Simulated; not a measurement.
# AlN: a test of stability by relaxation, part 3 of 4

The task, for AlN: break the symmetry and see whether a relaxation comes back.

DFT r2SCAN, scalar-relativistic, plane waves, PAW. Earlier steps stand in the parts before.

## 8. The undisturbed cell

File input.yaml:

```yaml
crystal:
  lattice:
    - [3.1066653383, 0.0, 0.0]
    - [-1.5533326691, 2.690451104, 0.0]
    - [0.0, 0.0, 4.9784048385]
  atoms:
    - { symbol: Al, position: [0.3333333333, 0.6666666667, 0.0016929024] }
    - { symbol: Al, position: [0.6666666667, 0.3333333333, 0.5016929024] }
    - { symbol: "N", position: [0.3333333333, 0.6666666667, 0.3833070976] }
    - { symbol: "N", position: [0.6666666667, 0.3333333333, 0.8833070976] }
basis:
  ecutwfc: 500
kpoints:
  mp_grid: { grid: [12, 12, 4] }
hamiltonian:
  xc: r2scan
scf:
  occupations: { method: gaussian, width: 0.05 }
output:
  forces: true
  stress: true
  eigenvalues: true
  write_density: true
  write_potential: true
  elf: true
  volumetric_format: npy
```

Run with:

```console
dft run input.yaml --threads 1 --pin off --max-ram 2560MiB --backend cpu --events-out ev --progress --plain --runs-dir out
```

Output:

```text
Warning: RAYON_NUM_THREADS=1 ignored (pool sized by the plan → 1); use --threads N
Engine: dft, aarch64-unknown-linux-gnu
Pseudopotentials: kind: paw
Pseudopotential: Al, paw, valence charge 3, recommended cutoff 500 eV (meta_gga), Al.paw
Pseudopotential: N, paw, valence charge 5, recommended cutoff 500 eV (meta_gga), N.paw
Functional definition: r2SCAN
  parameter k0 = 0.174
  parameter k1 = 0.065
  parameter a1 = 4.9479
  exchange = r2scan_x(k0 = k0, k1 = k1, a1 = a1)
  correlation = r2scan_c
Crystal: 4 atoms, lattice volume = 41.611 Å³
Basis set: ecut = 500 eV, 1087 PW (Γ), exchange–correlation on 96×96×160 points (64 copies of the dense FFT grid, shifted against one another)
Bands: 12, of which v1, the nominal top of the filled ones, is band 8 counted from 1 (7 counted from 0)
Symmetry: 12 space group operations
Space group: P63mc (ITA 186), of the structure as read, at distance tolerance 3.5e-5 Å
k-points: 57 of 576 (time reversal used)
Non-local potential: Al, projectors of the file, l = 0: 2, l = 1: 2, l = 2: 1
Non-local potential: N, projectors of the file, l = 0: 2, l = 1: 2, l = 2: 1
PAW form: soft (Blöchl's): semilocal exchange-correlation on the pseudo side does not see the compensation charge
PAW frozen core: Al, regenerated for the run's functional (the file was generated under x = pbe(κ = 0.804, μ = 0.2195149727645171), c = pbe(β = 0.06672455060314922))
PAW frozen core: N, regenerated for the run's functional (the file was generated under x = pbe(κ = 0.804, μ = 0.2195149727645171), c = pbe(β = 0.06672455060314922))
PAW one-centre angular grid: Al, 302 points (default); XC on 160 Gauss nodes
PAW one-centre angular grid: N, 302 points (default); XC on 160 Gauss nodes
Initial density: superposition of atomic densities (neutral atoms: chi_scale 0, normalization atom), corrected by the library's trained network
Initial wavefunctions: pseudopotential atomic-orbital guess
Functional: x = r2scan, c = r2scan; τ floored in thin density (d = 2e-4 eV/Å³)
SCF iter   1: F=—  HF=-1856.828090 eV  |F-HF|=—  |Δ(HF+E_count)|=         —  Δρ=6.55e-3  dr2=1.75e-2  dr2_τ=3.14e-1  ethr=1.77e-3  ⟨swp⟩=5.8  Hψ=4534  notcnv=0
preconditioner: auto → none  [insulator: Δε(μ)=4.782 eV  Ē_g=14.230 eV  σ=0.050 eV  W_gap=1.00  n_scr=2 (ndim 8)  ℏωp=23.0 eV  f_vac=0.000  D(μ)=0.00/eV (n_scr^D=0)  ε∞_Penn≈3.6]
SCF iter   2: F=—  HF=-1856.970737 eV  |F-HF|=—  |Δ(HF+E_count)|=   1.43e-1  Δρ=4.51e-3  dr2=3.81e-3  dr2_τ=2.91e-4  ethr=1.09e-4  ⟨swp⟩=2.5  Hψ=1878  notcnv=0
SCF iter   3: F=—  HF=-1856.970409 eV  |F-HF|=—  |Δ(HF+E_count)|=   3.29e-4  Δρ=6.62e-4  dr2=1.34e-4  dr2_τ=5.82e-5  ethr=2.38e-5  ⟨swp⟩=1.1  Hψ=698  notcnv=0
SCF iter   4: F=—  HF=-1856.970398 eV  |F-HF|=—  |Δ(HF+E_count)|=   1.11e-5  Δρ=1.86e-4  dr2=1.52e-5  dr2_τ=8.90e-7  ethr=8.40e-7  ⟨swp⟩=2.1  Hψ=1076  notcnv=0
SCF iter   5: F=—  HF=-1856.970395 eV  |F-HF|=—  |Δ(HF+E_count)|=   3.05e-6  Δρ=4.72e-5  dr2=1.09e-6  dr2_τ=1.09e-7  ethr=9.48e-8  ⟨swp⟩=2.0  Hψ=1120  notcnv=0
SCF iter   6: F=—  HF=-1856.970395 eV  |F-HF|=—  |Δ(HF+E_count)|=   1.85e-8  Δρ=2.24e-5  dr2=2.48e-7  dr2_τ=4.66e-9  ethr=6.25e-10  ⟨swp⟩=9.1  Hψ=5196  notcnv=0
SCF iter   7: F=-1856.970395 eV  HF=-1856.970395 eV  |F-HF|=1.02e-8  |Δ(HF+E_count)|=   2.61e-8  Δρ=6.22e-6  dr2=1.90e-8  dr2_τ=4.22e-10  ethr=6.25e-10  ⟨swp⟩=7.0  Hψ=3506  notcnv=0
SCF 1 converged in 7 iterations: F = -1856.970395 eV  dr2 = 1.90e-8
SCF converged after 7 iterations
Free energy (F): -1856.970395 eV
Harris-Foulkes:  -1856.970395 eV  (|F-HF|=1.02e-8)
Internal energy: -1856.970395 eV  (E = F + TS)
E sigma→0 (E₀):  -1856.970395 eV
Fermi energy:    9.369380 eV
--- Per-component energies (eV) ---
  E_band       = 23.152345
  E_kinetic    = 321.372963
  E_local      = -448.693718  (includes V_loc(G=0)·N_el)
  E_nonlocal   = 108.524067
  E_hartree    = 157.349751
  E_xc         = -197.826030
  E_vxc        = -238.491296  (∫ρ·V_xc dr)
  E_paw        = -1204.936788  (= ΣΔE_a)
  E_vpaw       = -47.059255  (= ΣTr[D̂ρ^β])
  E_aug_tail   = 0.000038  (compensation charges beyond the density's cutoff)
  E_vtau       = 12.803138  (kinetic-family band-sum trace: ∫τ·v_τ [+ j·A + Jᵃ·Aᵃ] dr)
  E_ewald      = -592.581331
  E_core_change = -0.179345  (= ΣΔE_core)
  E_smearing   = -0.000000  (= −TS)
  E_closure    = -0.000000  (closes the sum)
  Σ components = -1856.970395   (vs F -1856.970395, Δ=0.00e0)
--- Forces (eV/Å), atoms counted from 1 ---
  atom   1  Al    -0.00000000     0.00000000     0.00017524
  atom   2  Al     0.00000000    -0.00000000     0.00017524
  atom   3  N      0.00000000    -0.00000000     0.00001034
  atom   4  N     -0.00000000     0.00000000     0.00001034
  max |Σ_I F_I| component: 3.71e-4 eV/Å
--- Stress (GPa, compression-positive) ---
        0.014041       0.000000       0.000000
       -0.000000       0.014041       0.000000
        0.000000       0.000000       0.010434
  P = ⅓ Tr σ = 0.0128 GPa (0.128 kbar)
--- Band table (eV; the first three rows and the last of 57) ---
  k-point 0: bands = ["-9.0528", "-6.9384", "0.8602", "6.0433", "6.0433", "6.7059", "6.7059", "6.9293", "11.8094", "14.4564", "18.5303", "18.9821"]
  k-point 1: bands = ["-8.8151", "-7.3547", "1.6581", "5.7228", "6.1356", "6.1356", "6.6041", "6.6041", "12.7806", "14.5548", "18.1822", "18.9388"]
  k-point 2: bands = ["-8.1661", "-8.1661", "3.5523", "3.5523", "6.3651", "6.3651", "6.3651", "6.3651", "14.1601", "14.1601", "18.2470", "18.2470"]
  k-point 56: bands = ["-6.5476", "-6.5476", "2.0602", "2.0602", "3.0082", "3.0082", "6.1158", "6.1158", "15.0795", "15.0795", "15.5731", "15.5731"]
```

It took 9.1 s on 1 thread of Arm Neoverse V2, shared host; peak memory 0.42 GiB.

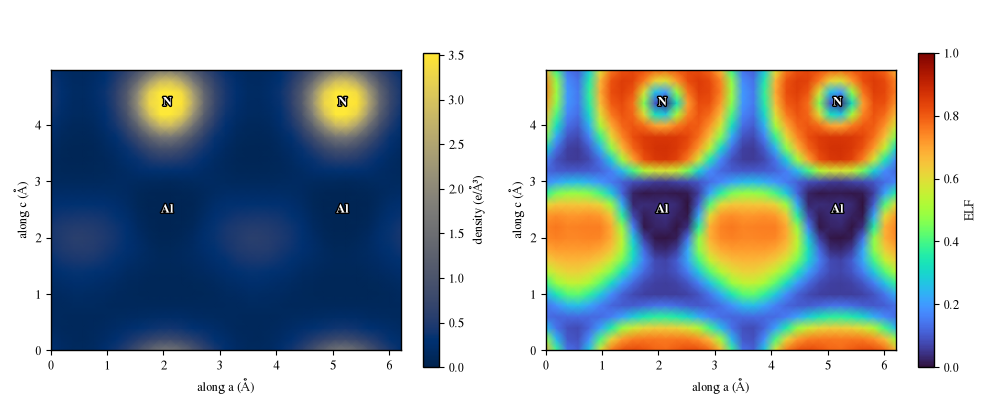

Density (left) and ELF (right) in a lattice plane of the grid's cell (edges 3.11 and 4.98 Å, at 0.333 of the third edge), which holds Al and N. Only atoms in the plane are labelled. Both are smooth fields of the valence electrons: close to the nuclei they are not physical.

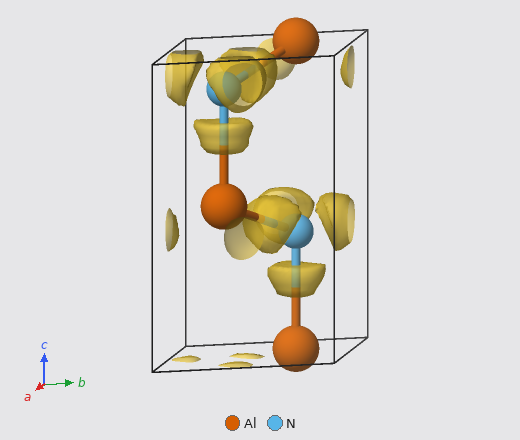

Surface of ELF = 0.83, drawn in one cell.

Maxima of ELF outside the ion cores: 0.89 on the N–Al line, 0.8 Å from N.

The reference gives a free energy of -1856.9704 eV, pressure 0.01 GPa, largest force 0.000 eV/Å and gap on the mesh 4.88 eV.

## 9. The disturbance

All atoms moved at random, sigma 0.25 Å a component, cell strained at random, sigma 0.01. Displacements in the unstrained cell, with the mean shift removed:

| atom | ux (Å) | uy (Å) | uz (Å) |
| --- | --- | --- | --- |
| Al1 | 0.201 | -0.022 | 0.038 |
| Al2 | -0.033 | 0.232 | 0.040 |
| N3 | -0.057 | -0.102 | 0.122 |
| N4 | -0.111 | -0.108 | -0.200 |

Strain (xx, yy, zz, yz, xz, xy; engineering shear): (-0.0094, -0.0028, 0.0071, -0.0162, -0.0007, -0.0006).

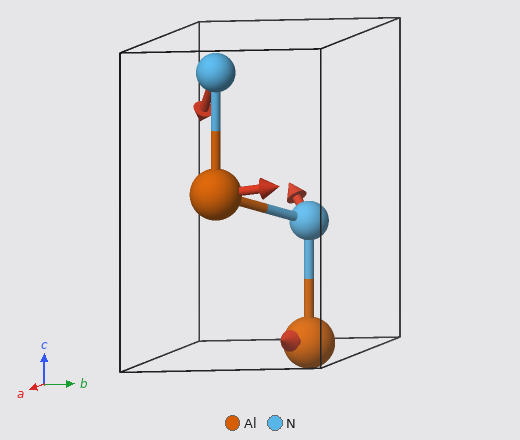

The displacements as arrows, enlarged. Each atom of the cell is drawn once.

## 10. The disturbed cell, one point

File input.yaml:

```yaml
crystal:
  lattice:
    - [3.0773956249, -0.000959241, -0.0011499718]
    - [-1.5395285394, 2.683382858, -0.0212041752]
    - [-0.0018428201, -0.0403001122, 5.0138650967]
  atoms:
    - { symbol: Al, position: [0.3938327523, 0.6584587025, 0.0093419863] }
    - { symbol: Al, position: [0.6992444927, 0.4195482218, 0.509634393] }
    - { symbol: "N", position: [0.2962389914, 0.6288822108, 0.407842178] }
    - { symbol: "N", position: [0.6106837636, 0.2931108649, 0.8431814426] }
basis:
  ecutwfc: 500
kpoints:
  mp_grid: { grid: [12, 12, 4] }
hamiltonian:
  xc: r2scan
scf:
  occupations: { method: gaussian, width: 0.05 }
output:
  forces: true
  stress: true
  eigenvalues: true
```

Run with:

```console
dft run input.yaml --threads 1 --pin off --max-ram 2560MiB --backend cpu --events-out ev --progress --plain --runs-dir out
```

Output (excerpt; [...] marks lines left out):

```text
Warning: RAYON_NUM_THREADS=1 ignored (pool sized by the plan → 1); use --threads N
[...]
[... 4 set-up lines as earlier in the session ...]
[...]
Crystal: 4 atoms, lattice volume = 41.394 Å³
[...]
  atom   3  N      1.46135821     3.15351331    -4.64126288
  atom   4  N      2.18046860    -0.82596398     5.49082583
[...]
--- Stress (GPa, compression-positive) ---
       30.023202      -2.867887      -5.535444
       -2.867930       1.581318      -2.296314
       -5.535757      -2.295891      15.091545
  P = ⅓ Tr σ = 15.5654 GPa (155.654 kbar)
--- Band table (eV; the first three rows and the last of 292) ---
  k-point 0: bands = ["-9.0856", "-6.8708", "0.7338", "5.5282", "6.2191", "6.4853", "7.1658", "7.6383", "11.2946", "14.3939", "17.4119", "19.1822"]
[...]
```

Run time: 30 s. Hardware: 1 thread of Arm Neoverse V2, shared host; peak memory 0.57 GiB.

## 11. Changing settings: occupations.method methfessel_paxton, occupations.width 0.15, accuracy medium, ecutwfc left out

input.yaml, as its differences from that of step 10:

```diff
@@ -10,4 +10,2 @@
     - { symbol: "N", position: [0.6106837636, 0.2931108649, 0.8431814426] }
-basis:
-  ecutwfc: 500
 kpoints:
@@ -17,6 +15,7 @@
 scf:
-  occupations: { method: gaussian, width: 0.05 }
+  occupations: { method: methfessel_paxton, width: 0.15 }
 output:
   forces: true
+  eigenvalues: true
   stress: true
-  eigenvalues: true
+accuracy: medium
```

Run with:

```console
dft run input.yaml --threads 1 --pin off --max-ram 2560MiB --backend cpu --events-out ev --progress --plain --runs-dir out
```

Output:

```text
Warning: RAYON_NUM_THREADS=1 ignored (pool sized by the plan → 1); use --threads N
[... 10 set-up lines as earlier in the session ...]
Crystal: 4 atoms, lattice volume = 41.394 Å³
Basis set: ecut = 500 eV, 1085 PW (Γ), exchange–correlation on 96×96×160 points (64 copies of the dense FFT grid, shifted against one another)
Bands: 12, of which v1, the nominal top of the filled ones, is band 8 counted from 1 (7 counted from 0)
[... 1 set-up line as earlier in the session ...]
Space group: P1 (ITA 1), of the structure as read, at distance tolerance 3.5e-5 Å
k-points: 292 of 576 (time reversal used)
[... 10 set-up lines as earlier in the session ...]
SCF iter   1: F=—  HF=-1854.833726 eV  |F-HF|=—  |Δ(HF+E_count)|=         —  Δρ=7.23e-3  dr2=2.61e-2  dr2_τ=3.56e-1  ethr=1.77e-3  ⟨swp⟩=5.1  Hψ=22952  notcnv=0
preconditioner: auto → none  [insulator: Δε(μ)=3.587 eV  Ē_g=13.738 eV  σ=0.150 eV  W_gap=1.00  n_scr=2 (ndim 8)  ℏωp=23.1 eV  f_vac=0.000  D(μ)=-0.00/eV (n_scr^D=0)  ε∞_Penn≈3.8]
SCF iter   2: F=—  HF=-1854.966794 eV  |F-HF|=—  |Δ(HF+E_count)|=   1.33e-1  S|Δr|=    0.00e0  Δρ=4.85e-3  dr2=4.68e-3  dr2_τ=5.48e-4  ethr=1.63e-4  ⟨swp⟩=2.0  Hψ=9344  notcnv=0
SCF iter   3: F=—  HF=-1854.966698 eV  |F-HF|=—  |Δ(HF+E_count)|=   9.60e-5  S|Δr|=    0.00e0  Δρ=2.03e-3  dr2=1.11e-3  dr2_τ=8.36e-5  ethr=2.93e-5  ⟨swp⟩=2.2  Hψ=5257  notcnv=0
SCF iter   4: F=—  HF=-1854.966627 eV  |F-HF|=—  |Δ(HF+E_count)|=   7.17e-5  S|Δr|=    0.00e0  Δρ=3.57e-4  dr2=1.27e-4  dr2_τ=3.89e-6  ethr=6.94e-6  ⟨swp⟩=2.2  Hψ=5074  notcnv=0
SCF iter   5: F=—  HF=-1854.966594 eV  |F-HF|=—  |Δ(HF+E_count)|=   3.21e-5  S|Δr|=    0.00e0  Δρ=5.77e-5  dr2=1.67e-6  dr2_τ=5.31e-8  ethr=7.92e-7  ⟨swp⟩=2.5  Hψ=5009  notcnv=0
SCF iter   6: F=—  HF=-1854.966595 eV  |F-HF|=—  |Δ(HF+E_count)|=   1.73e-7  S|Δr|=    0.00e0  Δρ=2.83e-5  dr2=3.61e-7  dr2_τ=3.71e-8  ethr=1.04e-8  ⟨swp⟩=2.1  Hψ=5263  notcnv=0
SCF iter   7: F=-1854.966595 eV  HF=-1854.966595 eV  |F-HF|=5.02e-10  |Δ(HF+E_count)|=   4.75e-8  S|Δr|=    0.00e0  Δρ=7.28e-6  dr2=1.74e-8  dr2_τ=1.04e-9  ethr=6.25e-10  ⟨swp⟩=4.9  Hψ=16613  notcnv=0
SCF 1 converged in 7 iterations: F = -1854.966595 eV  dr2 = 1.74e-8
SCF converged after 7 iterations
Stability not checked: this state was not tested for a lower state beside it, because cold or Methfessel-Paxton smearing, or corrected tetrahedra, fill the levels in a way that the test cannot read (fill_not_monotonic; see scf.lower_state_search)
Free energy (F): -1854.966595 eV
Harris-Foulkes:  -1854.966595 eV  (|F-HF|=5.02e-10)
Internal energy: -1854.966595 eV  (E = F + TS)
E sigma→0 (E₀):  -1854.966595 eV
Fermi energy:    9.466466 eV
Step filling:    the computed levels leave a gap of 3.6564 eV = 24.4 smearing widths at the electron count; against every level under it full and every level over it empty, smearing changes F+E_penalty+E_count by +4.49e-66 meV and its σ→0 estimate by -3.30e-64 meV
--- Per-component energies (eV) ---
  E_band       = 24.371279
  E_kinetic    = 324.148775
  E_local      = -466.073614  (includes V_loc(G=0)·N_el)
  E_nonlocal   = 110.668878
  E_hartree    = 164.868472
  E_xc         = -198.230308
  E_vxc        = -239.066138  (∫ρ·V_xc dr)
  E_paw        = -1205.760293  (= ΣΔE_a)
  E_vpaw       = -47.913013  (= ΣTr[D̂ρ^β])
  E_aug_tail   = 0.000038  (compensation charges beyond the density's cutoff)
  E_vtau       = 12.872286  (kinetic-family band-sum trace: ∫τ·v_τ [+ j·A + Jᵃ·Aᵃ] dr)
  E_ewald      = -584.409198
  E_core_change = -0.179345  (= ΣΔE_core)
  E_smearing   = 0.000000  (= −TS)
  E_closure    = 0.000000  (closes the sum)
  Σ components = -1854.966595   (vs F -1854.966595, Δ=0.00e0)
--- Forces (eV/Å), atoms counted from 1 ---
  atom   1  Al    -2.89286865     0.70838185    -0.13387439
  atom   2  Al    -0.74893267    -3.03594421    -0.71570192
  atom   3  N      1.46135829     3.15351315    -4.64126312
  atom   4  N      2.18046851    -0.82596386     5.49082611
  max |Σ_I F_I| component: 2.55e-5 eV/Å
--- Stress (GPa, compression-positive) ---
       30.023197      -2.867886      -5.535443
       -2.867929       1.581317      -2.296313
       -5.535756      -2.295891      15.091543
  P = ⅓ Tr σ = 15.5654 GPa (155.654 kbar)
--- Band table (eV; the first three rows and the last of 292) ---
  k-point 0: bands = ["-9.0856", "-6.8708", "0.7338", "5.5282", "6.2191", "6.4853", "7.1658", "7.6383", "11.2946", "14.3939", "17.4119", "19.1822"]
  k-point 1: bands = ["-8.8752", "-7.2575", "1.5050", "5.3374", "5.6492", "6.2454", "7.1467", "7.5132", "12.2230", "14.4557", "16.8630", "19.0552"]
  k-point 2: bands = ["-8.5106", "-7.7824", "3.1056", "3.5835", "5.6174", "6.2623", "7.1335", "7.4414", "13.4401", "14.0973", "16.3718", "18.9442"]
  k-point 291: bands = ["-6.8256", "-6.5697", "1.0496", "1.3177", "5.0287", "5.4969", "6.0294", "6.5121", "11.9553", "12.6972", "16.3548", "16.5572"]
```

Wall time 28 s (1 thread of Arm Neoverse V2, shared host); peak memory 0.57 GiB.

| run | ending | energy change | pressure (GPa) | gap (eV) | force (eV/Å) | cycles | time |
| --- | --- | --- | --- | --- | --- | --- | --- |
| step 10 | converged | 0 | 15.6 | 3.66 | 5.97 | 7 | 30 s |
| variant | converged | 0.0 meV/atom (σ→0) | 15.6 | 3.66 | 5.97 | 7 | 28 s |

The changed input (smearing) leaves the energy the same to the digits printed.

(Part 3 of 4 ends here.)
